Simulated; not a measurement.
**CH2O2: ladder of methods at one geometry from a Python script**

How do the methods compare on CH2O2, in result and in cost? The task is a ladder of methods at one geometry, for CH2O2.

Program: the Python package of the program. The levels of theory stand in the script. These are calculated values, not measurements.

**What is known from experiment.**

The thermochemical, structural and electrical data below are compiled values for the gas; the vibrational bands come from ices.

The formation enthalpy from the elements at 298 K is −378.6 kJ/mol [1], and another reference work gives a standard gas-phase value of −378.7 kJ/mol [3]. At 0 K the values are −371.6 kJ/mol [1] and −371.4 kJ/mol [2]. The 0 K pair is the simpler target, but a static atomisation energy must first be lowered by the molecule's zero-point energy, roughly 90 kJ/mol. A compiled atomisation enthalpy of 481.4 kcal/mol [11] rests on an old heat of formation and lies about 4 kcal/mol below the modern 298 K value, so it should not serve as a benchmark.

The proton affinity is 742.0 kJ/mol [7]; the carbonyl oxygen is the favoured site of protonation. The first ionisation energy is 11.33 eV [4], which matches the known adiabatic threshold; a vertical calculation should come out higher.

The dipole moment is 1.41 D [10]. This is the size known for the more stable conformer, whose hydroxyl hydrogen points towards the carbonyl oxygen. The other conformer has a dipole more than twice as large, so the conformer must be checked before comparing.

Rotational spectroscopy gives A = 77512.23 MHz, B = 12055.1 MHz and C = 10416.15 MHz in the A-reduction [6]. A separate ground-state value, A₀ = 2.58548 cm⁻¹ [5], agrees with the first of these to within about 2 MHz.

An older structure, derived from the spectra of several isotopic species, has bond lengths of 1.202 Å for C=O, 1.343 Å for C–O, 1.097 Å for C–H and 0.972 Å for O–H [5]. The angles are 124.9° for O–C=O, 124.1° for H–C=O and 106.3° for C–O–H [5]. Disagreements of a few thousandths of an ångström with a computed equilibrium geometry carry little weight.

The vibrational bands are a guide to assignment rather than a test of free-molecule frequencies. In CO or CO₂ ice containing about 10% HCOOH, infrared transmission shows a C–O stretch at 1154 cm⁻¹, assigned to the monomer and strongest in CO₂ [8]. In a 1:1 ice with water at 15 K, the C–O stretch is placed at 1211 cm⁻¹ [9]. The first is the closer to the free molecule, where this mode lies near 1100 cm⁻¹; hydrogen bonding to water probably accounts for much of the difference.

The same water ice gives the C=O stretch at 1685 cm⁻¹, the C–H stretch at 2932 cm⁻¹ and a C–H bend at 1067 cm⁻¹ [9]. The C=O band overlaps the water bend and lies well below its usual gas-phase position, by roughly 90 cm⁻¹. A further band at 1380 cm⁻¹ is labelled an OH/CH stretch [9], though at that wavenumber it can only be a bending mode.

Sources

[1] a printed reference work, on atmospheric reaction rates and gas-phase formation enthalpies
[2] a printed reference work, on standard thermodynamic properties of substances
[3] a printed reference work, on standard thermodynamic properties of chemical substances
[4] a printed reference work, on gas-phase proton affinities and ionisation energies
[5] a printed reference work, on rotational constants and structures of polyatomic molecules
[6] a printed reference work, on rotational and centrifugal distortion constants of asymmetric rotors
[7] a printed reference work, on gas-phase proton affinities of small molecules
[8] "Infrared spectroscopy of HCOOH in interstellar ice analogues" (2007, arXiv:0705.0002)
[9] "Processing of formic acid-containing ice by heavy and energetic cosmic ray analogues" (2014, arXiv:1411.1991)
[10] a printed reference work, on gas-phase electric dipole moments of small molecules
[11] a printed reference work, on atomization energies and formation heats of organic molecules

The runs below aren't set against these values.

**1. The structure**

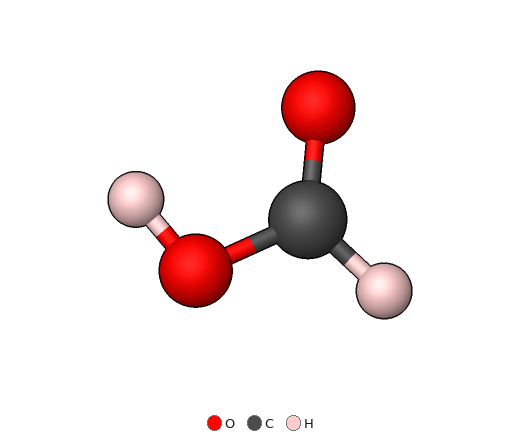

The structure that the script starts from, seen from a chosen angle (oxygen red, carbon dark grey, hydrogen pink).

The script holds or builds the structure itself.

**2. The script**

File run_methods.py:

```python
"""CH2O2 at several levels of theory."""

import argparse

import dft as az

parser = argparse.ArgumentParser(description="CH2O2 at several levels of theory.")
parser.add_argument("--basis", default="def2-SVP", help="Gaussian basis set")
args = parser.parse_args()

ch2o2 = (
    az.Crystal.molecule()
    .atom("O", (0.7921, -0.5824, -0.0517))
    .atom("C", (-0.4217, -0.0147, 0.0172))
    .atom("O", (-0.5641, 1.1926, 0.0613))
    .atom("H", (1.4138, 0.1754, -0.0538))
    .atom("H", (-1.2202, -0.7709, 0.0269))
)

job = ch2o2.calculation().basis(gaussian=args.basis)

methods = ["mp2", "ccsd", "ccsd_t"]
reports = [job.correlation(m).run().report for m in methods]
print(f"Hartree-Fock reference {reports[0]['reference_energy_ev'] / 27.211386246:.6f} Ha")
best = reports[-1]["free_energy_ev"] - reports[-1]["reference_energy_ev"]
for method, each in zip(methods, reports):
    gained = each["free_energy_ev"] - each["reference_energy_ev"]
    print(f"{method:8s} total {each['free_energy_ev'] / 27.211386246:.6f} Ha  correlation {gained:9.4f} eV  ({100 * gained / best:.1f} % of the last)")
```

**3. The input behind the calls**

The package turns the script's settings into the engine's input (first run):

```yaml
crystal:
  periodic: [false, false, false]
  atoms:
    - { symbol: O, position_ang: [0.7921, -0.5824, -0.0517] }
    - { symbol: C, position_ang: [-0.4217, -0.0147, 0.0172] }
    - { symbol: O, position_ang: [-0.5641, 1.1926, 0.0613] }
    - { symbol: H, position_ang: [1.4138, 0.1754, -0.0538] }
    - { symbol: H, position_ang: [-1.2202, -0.7709, 0.0269] }
basis:
  gaussian:
    orbitals: def2-SVP
correlation:
  method: mp2
```

**4. The run**

Started as:

```console
> python run_methods.py
```

Output:

```text
Hartree-Fock reference -188.615772 Ha
mp2      total -189.115683 Ha  correlation  -13.6033 eV  (94.8 % of the last)
ccsd     total -189.127974 Ha  correlation  -13.9377 eV  (97.1 % of the last)
ccsd_t   total -189.143171 Ha  correlation  -14.3513 eV  (100.0 % of the last)
```

It took 1.9 s on 1 thread of Arm Neoverse V2, shared host; peak memory 0.18 GiB.

**5. What changed from run to run**

The engine's inputs for the other runs:

Run 2, against run 1:

```diff
@@ -13 +13 @@
-  method: mp2
+  method: ccsd
```

Run 3, against run 1:

```diff
@@ -13 +13 @@
-  method: mp2
+  method: ccsd_t
```

**6. The engine's runs**

The 3 runs, in the order started:

| run | method | energy (eV) | iterations in all | CPU time (s) |
| --- | --- | --- | --- | --- |
| 1 | mp2 | -5146.0999 | 13 | 0.2 |
| 2 | ccsd | -5146.4343 | 20 | 0.59 |
| 3 | ccsd_t | -5146.8479 | 20 | 0.75 |

Correlation energies (total less mean field):

| method | correlation (eV) | share of the last | miss against the last (eV) | CPU time (s) |
| --- | --- | --- | --- | --- |
| mp2 | -13.603 | 94.8 % | +0.748 | 0.2 |
| ccsd | -13.938 | 97.1 % | +0.414 | 0.59 |
| ccsd_t | -14.351 | 100.0 % | +0.000 | 0.75 |

**7. What came out**

| quantity | value |
| --- | --- |
| runs compared | 3 |
| correlation energy, last run | -14.351 eV |

mp2 catches 95 % of the correlation energy of ccsd_t. Notes:
- The geometry is a force-field or estimated start, not a minimum of this method, and the basis set is short of its limit. A lower total doesn't mark the better method: functionals have no common bound, and MP2 and coupled cluster aren't variational.
- Inner cores stay frozen, so this is valence correlation.
